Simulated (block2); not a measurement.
# DMRG/STO-6G run of HBr (SMILES Br)

What is the vertical singlet–triplet gap of HBr at DMRG/STO-6G? 

Program for the calculation: block2 0.5.4.

3 further runs of the same task are left out: 1 that didn't finish, 2 set aside as unsound or not needed. Runs told in other sessions of the task aren't counted.

**What is known from experiment.**

Compiled equilibrium bond lengths of gaseous HBr are 0.1414 nm from spectroscopy [12] and 1.4145 Å from microwave spectroscopy [14]; a bond length of 1.41 Å is also tabulated [13]. Rotational constants were obtained from infrared line positions of the gas in an absorption cell, with a grating spectrometer that fully separated the lines of the two bromine isotopes [8]. For H⁷⁹Br, B₀ is 8.3516 ± 0.0001 cm⁻¹ and B₁ is 8.1190 ± 0.0001 cm⁻¹; for H⁸¹Br they are 8.3490 ± 0.0002 and 8.1165 ± 0.0002 cm⁻¹ [8]. The derived equilibrium constant of H⁷⁹Br, Bₑ = 8.4678 ± 0.0001 cm⁻¹ [8], is the one that corresponds to a calculated minimum-energy geometry. A compiled B of 8.46 cm⁻¹ [7] lies close to this equilibrium constant and well above B₀. The same infrared study places the fundamental of H⁷⁹Br at 2558.939 ± 0.001 cm⁻¹, and the first overtone at 5027.378 cm⁻¹ for H⁷⁹Br and 5026.636 cm⁻¹ for H⁸¹Br [8]. It also quotes a third overtone of H⁷⁹Br at 9694.495 cm⁻¹ from earlier photographic work [8]. Anharmonic analysis of the band centres gives a harmonic frequency ωₑ of 2649.855 cm⁻¹ for H⁷⁹Br [8]. Anharmonicity thus lowers the fundamental by about 91 cm⁻¹, and a harmonic calculation belongs beside ωₑ. Of the compiled stretching frequencies, 2558 cm⁻¹ for the vapour [18] matches the fundamental and 2650 cm⁻¹ [12] the harmonic value.

The compiled dissociation energies are 87.5 kcal/mol at 298 K [1], 87 kcal/mol [3] and 362 kJ/mol [2], which agree to within about 4 kJ/mol. A static well depth computed without spin-orbit coupling lies higher than the dissociation energy at absolute zero for two reasons: the zero-point energy of the molecule takes away about 16 kJ/mol, and the spin-orbit stabilisation of the free bromine atom about 15 kJ/mol more. At 298 K, thermal enthalpy restores about 4 kJ/mol. The enthalpy of formation of the gas from the elements is compiled as −36.2 kJ/mol [4, 5] and as −8.66 kcal/mol [6], the same value in different units; at 298 K the reference state of bromine is the liquid, so a calculation that starts from gaseous Br₂ must also include its vaporisation. The permanent dipole moment is compiled as 2.74 × 10⁻³⁰ C m [9], 0.82 D [10] and 0.827 D [11], which agree to about one per cent. Mean polarisability volumes are 3.49 Å³ from molar refraction [16], 3.58 × 10⁻²⁴ cm³ in an older compilation [15] and 3.61 × 10⁻²⁴ cm³ [17]; 1 Å³ equals 10⁻²⁴ cm³, so these values span 0.12 Å³. For the deuterated molecule DBr, the magnitude of the ⁷⁹Br nuclear quadrupole coupling is compiled as 533 MHz [19]. Comparison with a computed electric field gradient also requires the quadrupole moment of the ⁷⁹Br nucleus.

Sources

[1] a printed reference work, on bond dissociation energies of gaseous molecules
[2] a printed reference work, on chemical bonds, bond energies and intermolecular forces
[3] a printed reference work, on electronegativity, bond polarity and oxidation numbers
[4] a printed reference work, on thermochemical and physical properties of inorganic compounds
[5] a printed reference work, on standard thermodynamic data of elements and compounds
[6] a printed reference work, on heats and free energies of formation of compounds
[7] a printed reference work, on rotational energy levels and spectroscopy of linear molecules
[8] "Infrared Spectrum of Hydrobromic Aid" (1960, doi:10.6028/jres.064A.039)
[9] a printed reference work, on preparation and properties of halogens and hydrogen halides
[10] a printed reference work, on bond lengths and dipole moments of small molecules
[11] a printed reference work, on permittivity and dipole moments of gases
[12] a printed reference work, on molecular spectroscopy data for small molecules
[13] a printed reference work, on bond energies and bond lengths of simple molecules
[14] a printed reference work, on bond lengths and angles of gas-phase inorganic molecules
[15] a printed reference work, on heats of formation and intermolecular forces of molecules
[16] a printed reference work, on dipole moments and polarizabilities of small molecules
[17] a printed reference work, on molecular dipole moments, polarizabilities and electron affinities
[18] a printed reference work, on XH stretching frequencies of simple hydrides
[19] a printed reference work, on nuclear quadrupole coupling in diatomic halides

This is context; the session makes no direct comparison.

**1. The structure to begin with**

The species is HBr (2 atoms), meant as a singlet with charge 0. SMILES: `Br`. Geometry: relaxed at PBE0-D4/def2-TZVP.

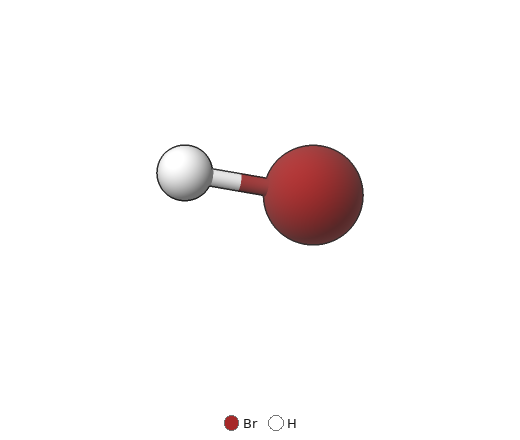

Viewed from a chosen angle; bromine red, hydrogen white.

**2. The energy at DMRG/STO-6G**

Input file integrals.py:

```python
from pyscf import ao2mo, cc, dft, gto, mcscf, mp, scf
from pyscf.tools import fcidump

geom = """
Br    -0.603220     0.217960    -0.305050
H      0.603220    -0.217960     0.305050
"""
mol = gto.M(
    atom=geom,
    basis="sto-6g",
    spin=0,
    verbose=3,
)
print("nao                      = %d" % (mol.nao))
mf = scf.RHF(mol)
mf.conv_tol = 1e-10
mf.max_cycle = 200
mf.kernel()
if not mf.converged:
    mf = mf.newton().run(mf.mo_coeff, mf.mo_occ)
print(f"SCF energy               = {mf.e_tot:.10f}")
# MP2, CCSD and CCSD(T) with the same frozen core
ref = mf
pt = mp.MP2(ref, frozen=9).run()
mycc = cc.CCSD(ref, frozen=9)
mycc.max_cycle = 150
mycc.kernel()
print(f"E(MP2)                   = {pt.e_tot:.10f}")
if mycc.converged:
    print(f"CCSD total energy        = {mycc.e_tot:.10f}")
    print(f"E(CCSD(T))               = {mycc.e_tot + mycc.ccsd_t():.10f}")
    print("T1                       = %.4f" % (mycc.get_t1_diagnostic()))
# a few density functionals on the same geometry and basis
ks = dft.RKS(mol, xc="wb97x").set(conv_tol=1e-9, verbose=3).run()
if ks.converged:
    print("E(wB97X)                 = %.8f" % (ks.e_tot))
ks = dft.RKS(mol, xc="revpbe").set(conv_tol=1e-9, verbose=3).run()
if ks.converged:
    print("E(revPBE)                = %.8f" % (ks.e_tot))
ks = dft.RKS(mol, xc="pbe0").set(conv_tol=1e-9, verbose=3).run()
if ks.converged:
    print("E(PBE0)                  = %.8f" % (ks.e_tot))
ks = dft.RKS(mol, xc="camb3lyp").set(conv_tol=1e-9, verbose=3).run()
if ks.converged:
    print(f"E(CAM-B3LYP)             = {ks.e_tot:.8f}")
ks = dft.RKS(mol, xc="tpssh").set(conv_tol=1e-9, verbose=3).run()
if ks.converged:
    print("E(TPSSh)                 = %.8f" % (ks.e_tot))
# natural orbitals of MP2 give a compact matrix product state
occ_no, mo = mcscf.addons.make_natural_orbitals(mp.MP2(mf, frozen=9).run())
mf.mo_coeff = mo
# write the integrals of the correlated orbitals
cas = mcscf.CASCI(mf, 10, 18)
h1, ecore = cas.get_h1eff()
fcidump.from_integrals("FCIDUMP", h1, cas.get_h2eff(), 10, 18, nuc=ecore, ms=0)
# exact diagonalisation in the same space
ci = mcscf.CASCI(mf, 10, (9, 9))
ci.fix_spin_(ss=0)
ci.fcisolver.conv_tol = 1e-10
ci.fcisolver.max_cycle = 200
ci.kernel()
print("exact diagonalisation    = %.10f" % (ci.e_tot))
```

Input file block.conf:

```
sym c1
orbitals FCIDUMP
nelec 18
spin 0
irrep 1
occ 2 2 2 2 2 2 2 2 2 0
cbias 0.3
schedule
0 25 1E-08 1E-04
4 50 1E-08 1E-04
6 100 1E-08 1E-05
9 100 1E-09 0.0
end
maxiter 15
sweep_tol 1E-07
fiedler
mem 2g
num_thrds 1
prefix ./tmp
outputlevel 1
onepdm
```

On the command line:

```
$ python integrals.py && block2main block.conf
```

Log:

```text
$ python integrals.py
nao                      = 19
converged SCF energy = -2560.20123081162
SCF energy               = -2560.2012308116
E(RMP2) = -2560.21475941176  E_corr = -0.0135286001421776
E(SCS-RMP2) = -2560.21746513179  E_corr = -0.0162343201706131
E(CCSD) = -2560.221519007661  E_corr = -0.02028819604045294
E(MP2)                   = -2560.2147594118
CCSD total energy        = -2560.2215190077
CCSD(T) correction = -1.84171193819222e-19
E(CCSD(T))               = -2560.2215190077
T1                       = 0.0026
converged SCF energy = -2561.69213920762
E(wB97X)                 = -2561.69213921
converged SCF energy = -2561.40194644226
E(revPBE)                = -2561.40194644
converged SCF energy = -2561.39156101937
E(PBE0)                  = -2561.39156102
converged SCF energy = -2561.69725619422
E(CAM-B3LYP)             = -2561.69725619
converged SCF energy = -2561.62842425875
E(TPSSh)                 = -2561.62842426
E(RMP2) = -2560.21475941176  E_corr = -0.0135286001421776
E(SCS-RMP2) = -2560.21746513179  E_corr = -0.0162343201706131
CASCI E = -2560.22151896495  E(CI) = -157.258841602046  S^2 = 0.0000000
exact diagonalisation    = -2560.2215189650

$ block2main block.conf

[... 33 lines left out ...]
integral sym error =            0
[... 39 lines left out ...]
Sweep =    8 | Direction =  forward | Bond dimension =  100 | Noise =  1.00e-05 | Dav threshold =  1.00e-08
Time elapsed =      0.228 | E =   -2560.2215189639 | DE = -2.84e-14 | DW = 3.74522e-15

Sweep =    9 | Direction = backward | Bond dimension =  100 | Noise =  0.00e+00 | Dav threshold =  1.00e-09
Time elapsed =      0.252 | E =   -2560.2215189645 | DE = -5.91e-10 | DW = 9.09963e-15

Final canonical form =  CRRRRRRRRR 0
DMRG Energy = -2560.221518964474399
npdm string = ['(C+D)0']

Build NPDM MPO | Nsites =    10 | Nmaxops =  2 | SymbolFree = T | Cutoff = 0.00e+00
 Site =     0 /    10 .. L =        4 R =        1 M =            0 Tmid = 0.000 T = 0.000
 Site =     1 /    10 .. L =        4 R =       19 M =           19 Tmid = 0.000 T = 0.000
 Site =     2 /    10 .. L =        4 R =       17 M =           17 Tmid = 0.000 T = 0.000
 Site =     3 /    10 .. L =        4 R =       15 M =           15 Tmid = 0.000 T = 0.000
 Site =     4 /    10 .. L =        4 R =       13 M =           13 Tmid = 0.000 T = 0.000
 Site =     5 /    10 .. L =        4 R =       11 M =           11 Tmid = 0.000 T = 0.000
 Site =     6 /    10 .. L =        4 R =        9 M =            9 Tmid = 0.000 T = 0.000
 Site =     7 /    10 .. L =        4 R =        7 M =            7 Tmid = 0.000 T = 0.000
 Site =     8 /    10 .. L =        4 R =        5 M =            5 Tmid = 0.000 T = 0.000
 Site =     9 /    10 .. L =        1 R =        4 M =            4 Tmid = 0.000 T = 0.000
Ttotal =      0.000

Expectation | Direction =  forward | BRA bond dimension =   25 | KET bond dimension =   25
Time elapsed =      0.012
NPDM Sorting | Nsites =    10 | Nmaxops =  2 | DotSite = 2 | SymbolFree = T | Compressed = T | LowMem = F | Mem = 800 B
Ttotal =      0.000

DMRG OCC =   2.000 2.000 2.000 2.000 2.000 1.999 1.999 1.999 1.969 0.033
```

Run time: 7.2 s. Hardware: 1 thread of Arm Neoverse V2, shared host; peak memory 0.17 GiB.

**3. The triplet: the energy at DMRG/STO-6G**

Input file make_fcidump.py:

```python
from pyscf import ao2mo, dft, gto, mcscf, mp, scf
from pyscf.tools import fcidump

geom = """
Br
H 1 1.420474
"""
mol = gto.M(
    atom=geom,
    basis="sto-6g",
    spin=2,
    verbose=3,
)
print("nao                     : %d" % (mol.nao))
mf = scf.ROHF(mol)
mf.conv_tol = 1e-10
mf.max_cycle = 200
mf.kernel()
if not mf.converged:
    mf = mf.newton().run(mf.mo_coeff, mf.mo_occ)
print(f"SCF energy              : {mf.e_tot:.10f}")
# a few density functionals on the same geometry and basis
ks = dft.UKS(mol, xc="wb97x").set(conv_tol=1e-9, verbose=3).run(mf.make_rdm1())
if ks.converged:
    print("E(wB97X)                : %.8f" % (ks.e_tot))
ks = dft.UKS(mol, xc="revpbe").set(conv_tol=1e-9, verbose=3).run(mf.make_rdm1())
if ks.converged:
    print("E(revPBE)               : %.8f" % (ks.e_tot))
ks = dft.UKS(mol, xc="pbe0").set(conv_tol=1e-9, verbose=3).run(mf.make_rdm1())
if ks.converged:
    print("E(PBE0)                 : %.8f" % (ks.e_tot))
ks = dft.UKS(mol, xc="camb3lyp").set(conv_tol=1e-9, verbose=3).run(mf.make_rdm1())
if ks.converged:
    print("E(CAM-B3LYP)            : %.8f" % (ks.e_tot))
ks = dft.UKS(mol, xc="tpssh").set(conv_tol=1e-9, verbose=3).run(mf.make_rdm1())
if ks.converged:
    print("E(TPSSh)                : %.8f" % (ks.e_tot))
# rotate to MP2 natural orbitals
occ_no, mo = mcscf.addons.make_natural_orbitals(mp.MP2(mf.to_uhf(), frozen=9).run())
mf.mo_coeff = mo
# write the integrals of the correlated orbitals
cas = mcscf.CASCI(mf, 10, 18)
h1, ecore = cas.get_h1eff()
fcidump.from_integrals("FCIDUMP", h1, cas.get_h2eff(), 10, 18, nuc=ecore, ms=2)
# FCI check
ci = mcscf.CASCI(mf, 10, (10, 8))
ci.fix_spin_(ss=2)
ci.fcisolver.conv_tol = 1e-10
ci.fcisolver.max_cycle = 200
ci.kernel()
print(f"exact diagonalisation   : {ci.e_tot:.10f}")
```

Input file input.conf:

```
sym c1
orbitals FCIDUMP
nelec 18
spin 2
irrep 1
occ 2 2 2 2 2 2 2 2 1 1
cbias 0.1
schedule
0 25 1E-07 1E-04
3 50 1E-07 1E-04
6 100 1E-07 1E-05
8 100 1E-08 0.0
end
maxiter 14
sweep_tol 1E-06
fiedler
mem 1g
num_thrds 1
prefix ./tmp
outputlevel 1
onepdm
```

On the command line:

```
$ python make_fcidump.py && block2main input.conf
```

Log:

```text
$ python make_fcidump.py
nao                     : 19
converged SCF energy = -2559.89287970399
SCF energy              : -2559.8928797040
converged SCF energy = -2561.35752516554  <S^2> = 2  2S+1 = 3
E(wB97X)                : -2561.35752517
converged SCF energy = -2561.06947647618  <S^2> = 2  2S+1 = 3
E(revPBE)               : -2561.06947648
converged SCF energy = -2561.05965063746  <S^2> = 2  2S+1 = 3
E(PBE0)                 : -2561.05965064
converged SCF energy = -2561.36845637724  <S^2> = 2  2S+1 = 3
E(CAM-B3LYP)            : -2561.36845638
converged SCF energy = -2561.30134585549  <S^2> = 2  2S+1 = 3
E(TPSSh)                : -2561.30134586
E(UMP2) = -2559.89288391756  E_corr = -4.21357249923019e-06
E(SCS-UMP2) = -2559.89288110852  E_corr = -1.40452416641006e-06
CASCI E = -2559.89288503731  E(CI) = -385.692233019469  S^2 = 2.0000000
exact diagonalisation   : -2559.8928850373

$ block2main input.conf

[... 33 lines left out ...]
integral sym error =            0
[... 36 lines left out ...]
Sweep =    7 | Direction = backward | Bond dimension =  100 | Noise =  1.00e-05 | Dav threshold =  1.00e-07
Time elapsed =      0.205 | E =   -2559.8928850371 | DE = 0.00e+00 | DW = 5.59409e-15

Sweep =    8 | Direction =  forward | Bond dimension =  100 | Noise =  0.00e+00 | Dav threshold =  1.00e-08
Time elapsed =      0.227 | E =   -2559.8928850371 | DE = -1.71e-13 | DW = 2.41304e-16

Final canonical form =  LLLLLLLLLC 8
DMRG Energy = -2559.892885037135784
npdm string = ['(C+D)0']

Build NPDM MPO | Nsites =    10 | Nmaxops =  2 | SymbolFree = T | Cutoff = 0.00e+00
 Site =     0 /    10 .. L =        4 R =        1 M =            0 Tmid = 0.000 T = 0.000
 Site =     1 /    10 .. L =        4 R =       19 M =           19 Tmid = 0.000 T = 0.000
 Site =     2 /    10 .. L =        4 R =       17 M =           17 Tmid = 0.000 T = 0.000
 Site =     3 /    10 .. L =        4 R =       15 M =           15 Tmid = 0.000 T = 0.000
 Site =     4 /    10 .. L =        4 R =       13 M =           13 Tmid = 0.000 T = 0.000
 Site =     5 /    10 .. L =        4 R =       11 M =           11 Tmid = 0.000 T = 0.000
 Site =     6 /    10 .. L =        4 R =        9 M =            9 Tmid = 0.000 T = 0.000
 Site =     7 /    10 .. L =        4 R =        7 M =            7 Tmid = 0.000 T = 0.000
 Site =     8 /    10 .. L =        4 R =        5 M =            5 Tmid = 0.000 T = 0.000
 Site =     9 /    10 .. L =        1 R =        4 M =            4 Tmid = 0.000 T = 0.000
Ttotal =      0.000

Expectation | Direction = backward | BRA bond dimension =   25 | KET bond dimension =   25
Time elapsed =      0.012
NPDM Sorting | Nsites =    10 | Nmaxops =  2 | DotSite = 2 | SymbolFree = T | Compressed = T | LowMem = F | Mem = 800 B
Ttotal =      0.000

DMRG OCC =   2.000 2.000 2.000 2.000 2.000 2.000 2.000 2.000 1.000 1.000
```

Run time: 7.2 s. Hardware: 1 thread of Arm Neoverse V2, shared host; peak memory 0.17 GiB.

**4. Outcome**

Level: DMRG/STO-6G, 9 core orbitals frozen.

| quantity | value |
| --- | --- |
| run 1, DMRG/STO-6G: total energy | -2560.22152 Eh |
| run 1, DMRG/STO-6G: T1 diagnostic of the CCSD step | 0.003 |
| triplet: total energy | -2559.89289 Eh |
| vertical energy of the triplet above the singlet | 8.943 eV |

**Reading.** At this shape the triplet lies 8.94 eV (863 kJ/mol) above the singlet. In a minimal basis such a difference can be off by several eV, whatever the method.
